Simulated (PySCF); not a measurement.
**nitrogen trifluoride (NF₃): electronic excitations and core binding energies**

Aim: predict the electronic excitations and core binding energies of nitrogen trifluoride (NF₃) (`FN(F)F`).

Computed with PySCF 2.14.0, with density-fitted response routines of our own, on a single molecule in the gas phase. Atoms are numbered from 0 throughout.

**Experimental background.**

NF₃ is a trigonal pyramid with three equivalent N–F single bonds and a lone pair on nitrogen. Reference works give the bond length as 1.371 Å [4], 1.37 Å [5] and 1.36 ± 0.02 Å [6], and the F–N–F angle as 102.1° [5], 102.3° [7] and 102.5 ± 1.5° [6]. These compiled geometries are a guide rather than a fine test.

The compiled rotational constants are more precise: B₀ = 0.356282 cm⁻¹ for the ¹⁴N species [9], and 10680.96 MHz perpendicular to the symmetry axis, from rotational spectroscopy [10]. After conversion of units they agree to about one part in 10⁵. A bond length of 1.371 Å with an angle of 102.1° reproduces them to about 0.1%, whereas 1.36 Å with 102.5° gives a constant more than 1% too large, though still within the uncertainty of that bond length.

Two compiled fundamentals belong to the N–F stretches: ν₁, the symmetric one, at 1032 cm⁻¹ and ν₃, the degenerate one, at 905 cm⁻¹ [13].

The mean N–F bond energy is compiled as 66.7 kcal/mol [8]. Removing the first fluorine, NF₃ → NF₂ + F, takes 58.4 ± 4.4 kcal/mol [3], a different quantity. This was derived through a thermochemical cycle from the N₂F₄ dissociation enthalpy, measured by mass spectrometry, and literature formation enthalpies, among them −29.7 ± 1.8 kcal/mol for NF₃, quoted from earlier work [3].

For the formation enthalpy of the gas, reference works give a standard value of −132.1 kJ/mol [1], about −32 kcal/mol, and −30.06 ± 0.3 kcal/mol for the ideal gas at 0 K [2]. The gap between these two has the sign and rough size expected for warming from 0 K to room temperature. Putting the standard value into the cycle would raise the first dissociation energy by about 2 kcal/mol, well inside its uncertainty.

A static calculation should give harmonic stretching wavenumbers roughly 20 cm⁻¹ above the fundamentals, an equilibrium rotational constant slightly above B₀, and an atomisation energy larger by the zero-point energy, roughly 6 kcal/mol.

The compiled dipole moments are small and close together: 0.23 D [5], 0.235 D [11] and 0.24 D [12]. Reference works also give a ¹⁴N quadrupole coupling with a magnitude of 7.07 MHz in the gas [14] (the constant along the symmetry axis is negative) and an average ground-state dipole polarizability of 3.62 × 10⁻²⁴ cm³ [15]. The latter is a static value that likely includes a vibrational part, so a purely electronic polarizability should come out clearly lower. The compiled first ionisation energy, 13.2 eV [16], is an old value; the modern one is near 13 eV.

Sources

[1] a printed reference work, on standard thermodynamic data of inorganic substances
[2] a printed reference work, on enthalpies of formation of small gas molecules
[3] "Mass Spectrometric Study of NF2, NF3, N2F2, and N2F4" (1961, doi:10.6028/jres.065A.041)
[4] a printed reference work, on bond lengths, covalent radii and electronegativity differences
[5] a printed reference work, on dipole moments and bond data of small molecules
[6] a printed reference work, on bond lengths and angles of inorganic molecules
[7] a printed reference work, on bond angles and electron pair repulsion in molecules
[8] a printed reference work, on polar covalence and bond energies of gaseous halides
[9] a printed reference work, on rotational constants and geometries of four-atomic molecules
[10] a printed reference work, on rotational energy levels of symmetric rotor molecules
[11] a printed reference work, on permittivity and dipole moments of gases
[12] a printed reference work, on molecular shape and dipole moments of molecules
[13] a printed reference work, on rotational constants, vibrational frequencies and rotation barriers of molecules
[14] a printed reference work, on nuclear quadrupole resonance of inorganic compounds
[15] a printed reference work, on average electric dipole polarizabilities of molecules
[16] a printed reference work, on ionisation energies of atoms and small molecules

This is context; the session makes no direct comparison.

**1. The molecule as given**

4 atoms, charge 0, multiplicity 1; geometry from: GFN2-xTB.

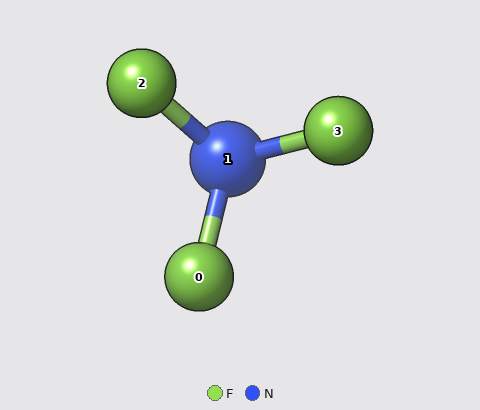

The starting geometry (fluorine green, nitrogen blue), atoms numbered; sticks join atoms by distance.

**2. TDDFT and polarisability: B3LYP/def2-SVPD**

The job: settings as JSON, then the geometry in Å.

```
{"job": {"kind": "uv", "xc": "B3LYP", "basis": "def2-SVPD", "nstates": 8, "ntriplets": 3}, "charge": 0, "multiplicity": 1}
F     -0.538799     1.105105    -0.153473
N      0.001280     0.002135     0.427604
F     -0.682458    -1.020436    -0.149943
F      1.230211    -0.082031    -0.147042
```

With the program's defaults for keys left out, this is: TDDFT B3LYP/def2-SVPD, vertical, gas phase, core orbitals frozen in the response.

Log:

```text
coarse grid: 4320 points
cycle   1  E = -353.5928381613  dE =  6.506e-01  |g| = 1.035e+00  |ddm| = 2.099e+00
cycle   2  E = -352.9946478689  dE =  5.982e-01  |g| = 2.196e+00  |ddm| = 1.867e+00
cycle   3  E = -353.7919875109  dE = -7.973e-01  |g| = 6.808e-02  |ddm| = 1.227e+00
cycle   4  E = -353.7925736745  dE = -5.862e-04  |g| = 4.103e-02  |ddm| = 7.546e-02
cycle   5  E = -353.7928266869  dE = -2.530e-04  |g| = 4.652e-03  |ddm| = 2.666e-02
cycle   6  E = -353.7928310854  dE = -4.398e-06  |g| = 7.576e-04  |ddm| = 4.836e-03
final grid: 45808 points
cycle   7  E = -353.8298317805  dE = -5.141e-06  |g| = 2.032e-03  |ddm| = 1.055e-02
cycle   8  E = -353.8298308518  dE =  9.286e-07  |g| = 3.175e-03  |ddm| = 2.967e-03
cycle   9  E = -353.8298323980  dE = -1.546e-06  |g| = 4.192e-04  |ddm| = 1.867e-03
cycle  10  E = -353.8298324313  dE = -3.329e-08  |g| = 5.359e-05  |ddm| = 3.611e-04
cycle  11  E = -353.8298324318  dE = -5.290e-10  |g| = 1.814e-05  |ddm| = 6.538e-05
converged SCF energy = -353.8298324318

Static polarisability (au): isotropic 18.165, principal 14.231 20.130 20.135

Singlet excitations
state   eV       nm        f      main configurations
  1   8.1361    152.4   0.00934   H->L 0.97
  2   8.7826    141.2   0.04844   H->L+1 0.94
  3   8.7898    141.1   0.04842   H->L+2 0.94
  4  10.5338    117.7   0.00000   H-1->L 0.93
  5  10.8102    114.7   0.00252   H-1->L+1 0.79
  6  10.8171    114.6   0.00221   H-1->L+2 0.78
  7  11.0015    112.7   0.01111   H->L+3 0.96
  8  11.1671    111.0   0.00333   H-2->L+1 0.52, H-3->L+2 0.43

Triplet excitations (Tamm-Dancoff, eV): 6.8018 6.8098 7.2564
```

It took 10 s on 1 thread, shared host.

The orbitals next to the gap, with their largest atomic shares:

```csv
orbital,eV,atoms
HOMO−3,-12.91,"F0 50 %, F2 33 %, F3 15 %"
HOMO−2,-12.90,"F3 50 %, F2 32 %, F0 15 %"
HOMO−1,-12.46,"F3 34 %, F2 33 %, F0 33 %"
HOMO,-9.98,"N1 46 %, F3 18 %, F2 18 %"
LUMO,0.05,"N1 34 %, F3 23 %, F2 22 %"
LUMO+1,0.16,"N1 48 %, F3 25 %, F2 18 %"
LUMO+2,0.16,"N1 48 %, F0 27 %, F2 17 %"
```

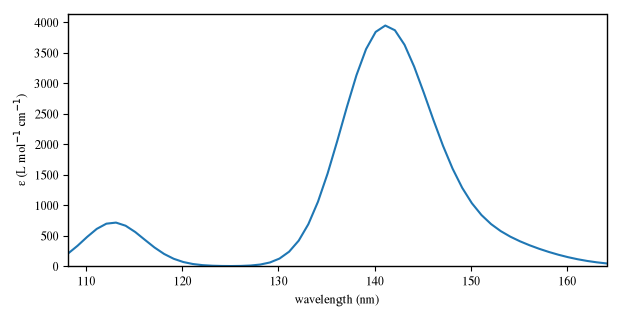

Absorption spectrum: each of the 8 states is a Gaussian band of 0.4 eV half-width at 1/e. Beyond the last state computed it falls off for lack of states.

Further results of this job:

```csv
property,computed
dipole moment (D),0.11
polarisability (Å³),2.69
HOMO–LUMO gap (eV),10.04
−ε(HOMO) (eV),9.98
```

**3. Core-electron binding energies: SCAN, X2C**

The job: settings as JSON, then the geometry in Å.

```
{"job": {"kind": "xps"}, "charge": 0, "multiplicity": 1}
F     -0.538799     1.105105    -0.153473
N      0.001280     0.002135     0.427604
F     -0.682458    -1.020436    -0.149943
F      1.230211    -0.082031    -0.147042
```

With the program's defaults for keys left out, this is: delta-SCF UKS SCAN, pcX-2 on the ionised atom, pcseg-1 elsewhere, spin-free X2C.

Log:

```text
ground state, core basis on atom 0 (F), 87 functions
  cycle   1  E = -354.09186538  |g| = 1.04e+00
  cycle   2  E = -353.26462857  |g| = 2.48e+00
  cycle   3  E = -354.27683146  |g| = 6.24e-02
  cycle   4  E = -354.27662457  |g| = 7.85e-02
  cycle   5  E = -354.27747867  |g| = 2.38e-02
  cycle   6  E = -354.27756775  |g| = 3.13e-03
  cycle   7  E = -354.27757034  |g| = 1.00e-03
  cycle   8  E = -354.27756998  |g| = 1.55e-04
  E(ground) = -354.27072533 Eh
hole in F 1s of atom 0
  cycle   1  E = -327.83966794  |g| = 2.58e+00
  cycle   2  E = -327.34143956  |g| = 2.42e+00
  cycle   3  E = -328.38828387  |g| = 9.81e-01
  cycle   4  E = -328.55404172  |g| = 7.33e-01
  cycle   5  E = -328.73064724  |g| = 8.38e-02
  cycle   6  E = -328.73283200  |g| = 3.51e-02
  cycle   7  E = -328.73332034  |g| = 5.09e-03
  cycle   8  E = -328.73331981  |g| = 6.05e-03
  cycle   9  E = -328.73333359  |g| = 1.83e-03
  cycle  10  E = -328.73333675  |g| = 6.63e-04
  cycle  11  E = -328.73333826  |g| = 2.86e-04
  E(ion) = -328.73446807 Eh   <S^2> = 0.7644   hole on atom = 1.000   binding energy = 694.877 eV
ground state, core basis on atom 1 (N), 87 functions
  cycle   1  E = -354.25509058  |g| = 1.25e-01
  cycle   2  E = -354.24934035  |g| = 2.12e-01
  cycle   3  E = -354.25659583  |g| = 3.08e-02
  cycle   4  E = -354.25675463  |g| = 4.07e-03
  cycle   5  E = -354.25675552  |g| = 3.29e-03
  cycle   6  E = -354.25675637  |g| = 1.44e-04
  E(ground) = -354.24882244 Eh
hole in N 1s of atom 1
  cycle   1  E = -338.37347537  |g| = 1.82e+00
  cycle   2  E = -336.21948821  |g| = 3.01e+00
  cycle   3  E = -338.78800603  |g| = 8.67e-01
  cycle   4  E = -339.00868755  |g| = 2.67e-01
  cycle   5  E = -339.02910711  |g| = 5.92e-02
  cycle   6  E = -339.03048248  |g| = 2.03e-02
  cycle   7  E = -339.03069203  |g| = 2.35e-02
  cycle   8  E = -339.03096793  |g| = 8.20e-03
  cycle   9  E = -339.03109388  |g| = 2.43e-03
  cycle  10  E = -339.03110211  |g| = 5.37e-04
  cycle  11  E = -339.03110235  |g| = 8.39e-04
  cycle  12  E = -339.03110248  |g| = 1.96e-04
  E(ion) = -339.02495201 Eh   <S^2> = 0.8241   hole on atom = 1.000   binding energy = 414.263 eV
```

Run time: 8.3 s. Hardware: 1 thread, shared host.

Binding energies by hole, beside the orbital energy of the ground state; the difference holds orbital relaxation and, for a density functional, its self-interaction error:

| hole | stands for | environment | ΔSCF (eV) | −ε (eV) | ⟨S²⟩ |
| --- | --- | --- | --- | --- | --- |
| F1s on F0 | F0, F2, F3 | fluorine bonded to N | 694.88 | 669.0 | 0.764 |
| N1s on N1 | N1 | nitrogen bonded to 3 F | 414.26 | 393.9 | 0.824 |

Each hole run stands for the others of its class of like atoms.

**4. Summary of results**

| quantity | value |
| --- | --- |
| lowest singlet (B3LYP/def2-SVPD) | 8.14 eV (152 nm), f = 0.009 |
| brightest single state of those computed | state 2, 8.78 eV, f = 0.048 |
| lowest triplet | 6.80 eV |
| F1s binding energies, SCAN/pcX-2 | F0 694.88 eV |
| N1s binding energies, SCAN/pcX-2 | N1 414.26 eV |

**Reading.** The lowest singlet, at 8.14 eV, is HOMO→LUMO 0.97 and is weak; of the 8 states computed, the strongest absorption comes from states 2 to 3 together at 8.78 eV. The lowest triplet lies 1.33 eV below the lowest singlet (triplets in Tamm-Dancoff, singlets in full TDDFT).
